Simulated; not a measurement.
# Pt: relaxation and set-up runs, part 2 of 2

Aim: relax Pt, then run the references that a scan would need.

DFT PBEsol, scalar-relativistic, plane waves, PAW.

### Step 4. Clean slab, lower half held

The COD entry's cell or inner coordinates are ideal or old and differ from later refinements, so a difference from it is no clean test against experiment.

The input, input.yaml:

```yaml
crystal:
  lattice:
    - [2.7704873136, 0.0, 0.0]
    - [0.0, 2.7704873136, 0.0]
    - [0.0, 0.0, 17.9180607333]
  atoms:
    - { symbol: Pt, position: [0.5, 0.5, 0.3906672772] }
    - { symbol: Pt, position: [0.0, 0.0, 0.5] }
    - { symbol: Pt, position: [0.5, 0.5, 0.6093327228] }
basis:
  ecutwfc: 420
kpoints:
  mp_grid: { grid: [10, 10, 1] }
hamiltonian:
  xc: pbesol
scf:
  occupations: { method: gaussian, width: 0.1 }
output:
  forces: true
  eigenvalues: true
relax:
  adjacent_minimum: "off"
  f_tol: 0.03
  max_steps: 50
  constraints: [{ sites: [0] }]
efield:
  axis: 3
  dipole_correction: true
  ramp_width: 0.04
```

Run with:

```
dft run input.yaml --threads 1 --pin off --max-ram 3072MiB --backend cpu --events-out ev --progress --plain --runs-dir out
```

Output, cut to the lines that bear on the results:

```text
Warning: RAYON_NUM_THREADS=1 ignored (pool sized by the plan → 1); use --threads N
[...]
Pseudopotentials: kind: paw
Pseudopotential: Pt, paw, valence charge 18, recommended cutoff 420 eV (normal), Pt.paw
Functional definition: PBEsol
[...]
Crystal: 3 atoms, lattice volume = 137.532 Å³
Basis set: ecut = 420 eV, 2727 PW (Γ), exchange–correlation on 40×40×240 points (8 copies of the dense FFT grid, shifted against one another)
Bands: 33, of which v1, the nominal top of the filled ones, is band 27 counted from 1 (26 counted from 0)
Symmetry: 8 space group operations
k-points: 21 of 100
[...]
SCF iter   1: F=—  HF=-37149.313711 eV  |F-HF|=—  |Δ(HF+E_count)|=         —  Δρ=9.22e-3  dr2=1.71e-1  ethr=1.77e-3  p=0.000 e·Å  D=1.36e-13 V/Å  ΔV_dip=-0.00 eV  dr2_dipole=2.92e-7  V_vac-E_F(+/−)=5.37/5.37 eV  ⟨swp⟩=7.8  Hψ=3254  notcnv=0
[...]
SCF converged after 4 iterations
Free energy (F): -37149.314557 eV
[...]
E sigma→0 (E₀):  -37149.300986 eV
Entropy (-TS):   -0.027142 eV (-9.047 meV/atom)
Fermi energy:    3.740730 eV
Dipole field:    D = -0.000098 V/Å  (p = -0.000075 e·Å, saw-weighted, corrected)
Work function:   Φ+ = 5.7907 eV   Φ− = 5.7889 eV
Levels:          The Fermi level and band energies are counted from a zero that moves with the ramp; work functions are not
[...]
--- Forces (eV/Å), atoms counted from 1 ---
  atom   1  Pt    -0.00000000     0.00000000    -0.00850070
  atom   2  Pt     0.00000000     0.00000000    -0.00835820
  atom   3  Pt    -0.00000000     0.00000000     0.01681385
[...]
--- Band table (eV; the first three rows and the last of 21) ---
[...]
--- Relaxed structure (4 steps of the walk, 4 accepted, 0 SCFs on fresh bases) ---
  F+E_penalty+E_count = -37149.31455740 eV   max|allowed force component| = 1.681e-2 eV/Å
  atoms:
    - { symbol: Pt, position: [0.5, 0.5, 0.3906672772] }
    - { symbol: Pt, position: [-1.390318544274193e-34, 0.0, 0.49668203195050376] }
    - { symbol: Pt, position: [0.5, 0.5, 0.6026364267480628] }
```

Wall time 16 s (1 thread of Intel Xeon 6975P-C (Granite Rapids), shared host); peak memory 0.4 GiB.

Relaxation path:

| step | E - E(step 1) (eV/cell) | largest force component (eV/Å) |
| --- | --- | --- |
| 1 | 0.0000 | 0.4122 |
| 2 | -0.0121 | 0.3728 |
| 3 | -0.0247 | 0.0171 |
| 4 | -0.0247 | 0.0168 |

Step 1 is the start.

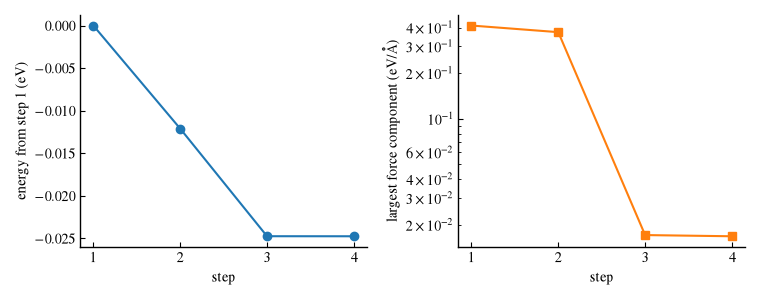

Energy and largest force along the relaxation.

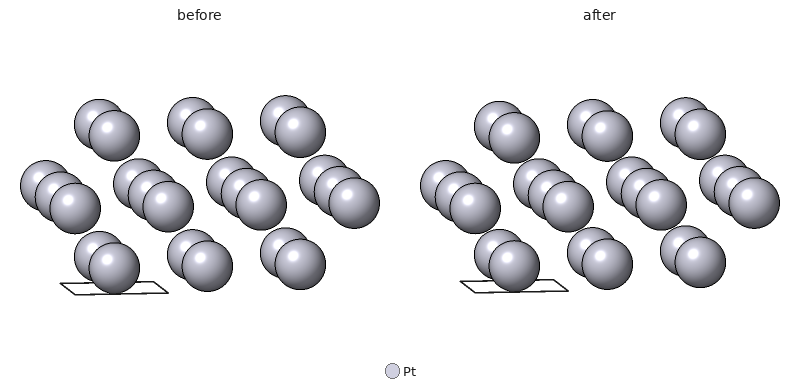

The structure before (left) and after (right) the relaxation, drawn at the same scale.

The cell repeats along c, and a dipole correction in the vacuum removes the field between the copies.

Atoms 1, counted from 1, stay fixed.

Read from this run: work function 5.79 eV.

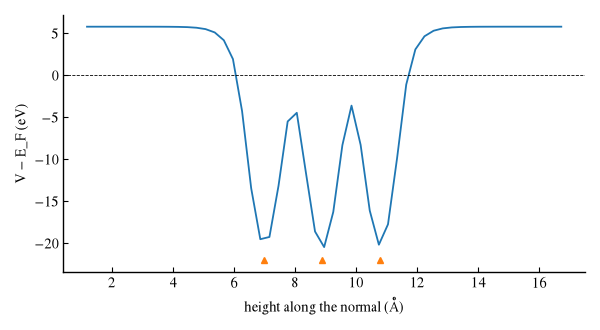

Plane-averaged electrostatic potential energy of an electron across the slab, counted from the Fermi level; triangles mark the atomic planes. The flat parts are the vacuum levels.

### Step 5. The clean substrate in the cell of the map

The input, input.yaml:

```yaml
crystal:
  lattice:
    - [2.7704873136, 0.0, 0.0]
    - [0.0, 2.7704873136, 0.0]
    - [0.0, 0.0, 19.2980760952]
  atoms:
    - { symbol: Pt, position: [0.5, 0.5, 0.207274548] }
    - { symbol: Pt, position: [0.0, 0.0, 0.305708133] }
    - { symbol: Pt, position: [0.5, 0.5, 0.4040856745] }
basis:
  ecutwfc: 420
kpoints:
  mp_grid: { grid: [10, 10, 1] }
hamiltonian:
  xc: pbesol
scf:
  occupations: { method: gaussian, width: 0.1 }
output:
  forces: true
  eigenvalues: true
efield:
  axis: 3
  dipole_correction: true
  ramp_width: 0.04
```

Run with:

```
dft run input.yaml --threads 1 --pin off --max-ram 3072MiB --backend cpu --events-out ev --progress --plain --runs-dir out
```

Output, cut to the lines that bear on the results:

```text
Warning: RAYON_NUM_THREADS=1 ignored (pool sized by the plan → 1); use --threads N
[...]
[... 3 set-up lines as earlier in the session ...]
[...]
Crystal: 3 atoms, lattice volume = 148.124 Å³
Basis set: ecut = 420 eV, 2957 PW (Γ), exchange–correlation on 40×40×270 points (8 copies of the dense FFT grid, shifted against one another)
Bands: 33, of which v1, the nominal top of the filled ones, is band 27 counted from 1 (26 counted from 0)
[... 1 set-up line as earlier in the session ...]
Space group: P4mm (ITA 99), of the structure as read, at distance tolerance 5.3e-5 Å
k-points: 21 of 100
[...]
SCF iter   1: F=—  HF=-37149.339971 eV  |F-HF|=—  |Δ(HF+E_count)|=         —  Δρ=8.84e-3  dr2=1.50e-1  ethr=1.77e-3  p=0.000 e·Å  D=4.29e-5 V/Å  ΔV_dip=-0.00 eV  dr2_dipole=3.52e-7  V_vac-E_F(+/−)=5.31/5.31 eV  ⟨swp⟩=7.7  Hψ=3297  notcnv=0
[...]
SCF iter   9: F=-37149.314556 eV  HF=-37149.314556 eV  |F-HF|=5.08e-8  |Δ(HF+E_count)|=   4.84e-7  Δρ=6.85e-6  dr2=8.23e-8  ethr=1.85e-10  p=0.000 e·Å  D=1.16e-5 V/Å  ΔV_dip=-0.00 eV  dr2_dipole=1.15e-9  V_vac-E_F(+/−)=5.79/5.79 eV  ⟨swp⟩=10.1  Hψ=3745  notcnv=0
[...]
SCF converged after 9 iterations
Free energy (F): -37149.314556 eV
[...]
E sigma→0 (E₀):  -37149.300986 eV
Entropy (-TS):   -0.027141 eV (-9.047 meV/atom)
Fermi energy:    3.059306 eV
Dipole field:    D = -0.000041 V/Å  (p = -0.000034 e·Å, saw-weighted, corrected)
Work function:   Φ+ = 5.7904 eV   Φ− = 5.7896 eV
Levels:          The Fermi level and band energies are counted from a zero that moves with the ramp; work functions are not
[...]
--- Forces (eV/Å), atoms counted from 1 ---
  atom   1  Pt    -0.00000000     0.00000000    -0.00840989
  atom   2  Pt    -0.00000000     0.00000000    -0.00832997
  atom   3  Pt     0.00000000     0.00000000     0.01668410
[...]
--- Band table (eV; the first three rows and the last of 21) ---
[...]
```

Run time: 4.4 s. Hardware: 1 thread of Intel Xeon 6975P-C (Granite Rapids), shared host; peak memory 0.38 GiB.

From the log: work function 5.79 eV.

### Step 6. Summary of results

This closing draws on all 2 parts.

| quantity | value |
| --- | --- |
| relaxed cell (conventional) | a = 3.918 Å, b = 3.918 Å, c = 3.918 Å, α = 90.00°, β = 90.00°, γ = 90.00° |
| space group (0.01 Å) | Fm-3m (No. 225) |
| volume | 15.04 Å³/atom |
| gap on the mesh | none (metal) |

In words: Relaxation left the volume within 0.5 % of the start. Measured lattice constant a of Pt: 3.9239 Å (300 K; a printed reference work, textbook). This calculation gives 3.918 Å (-0.1 %). That is the cell relaxed with PBEsol, without thermal expansion or zero-point motion. The runs treat Pt without spin-orbit coupling.
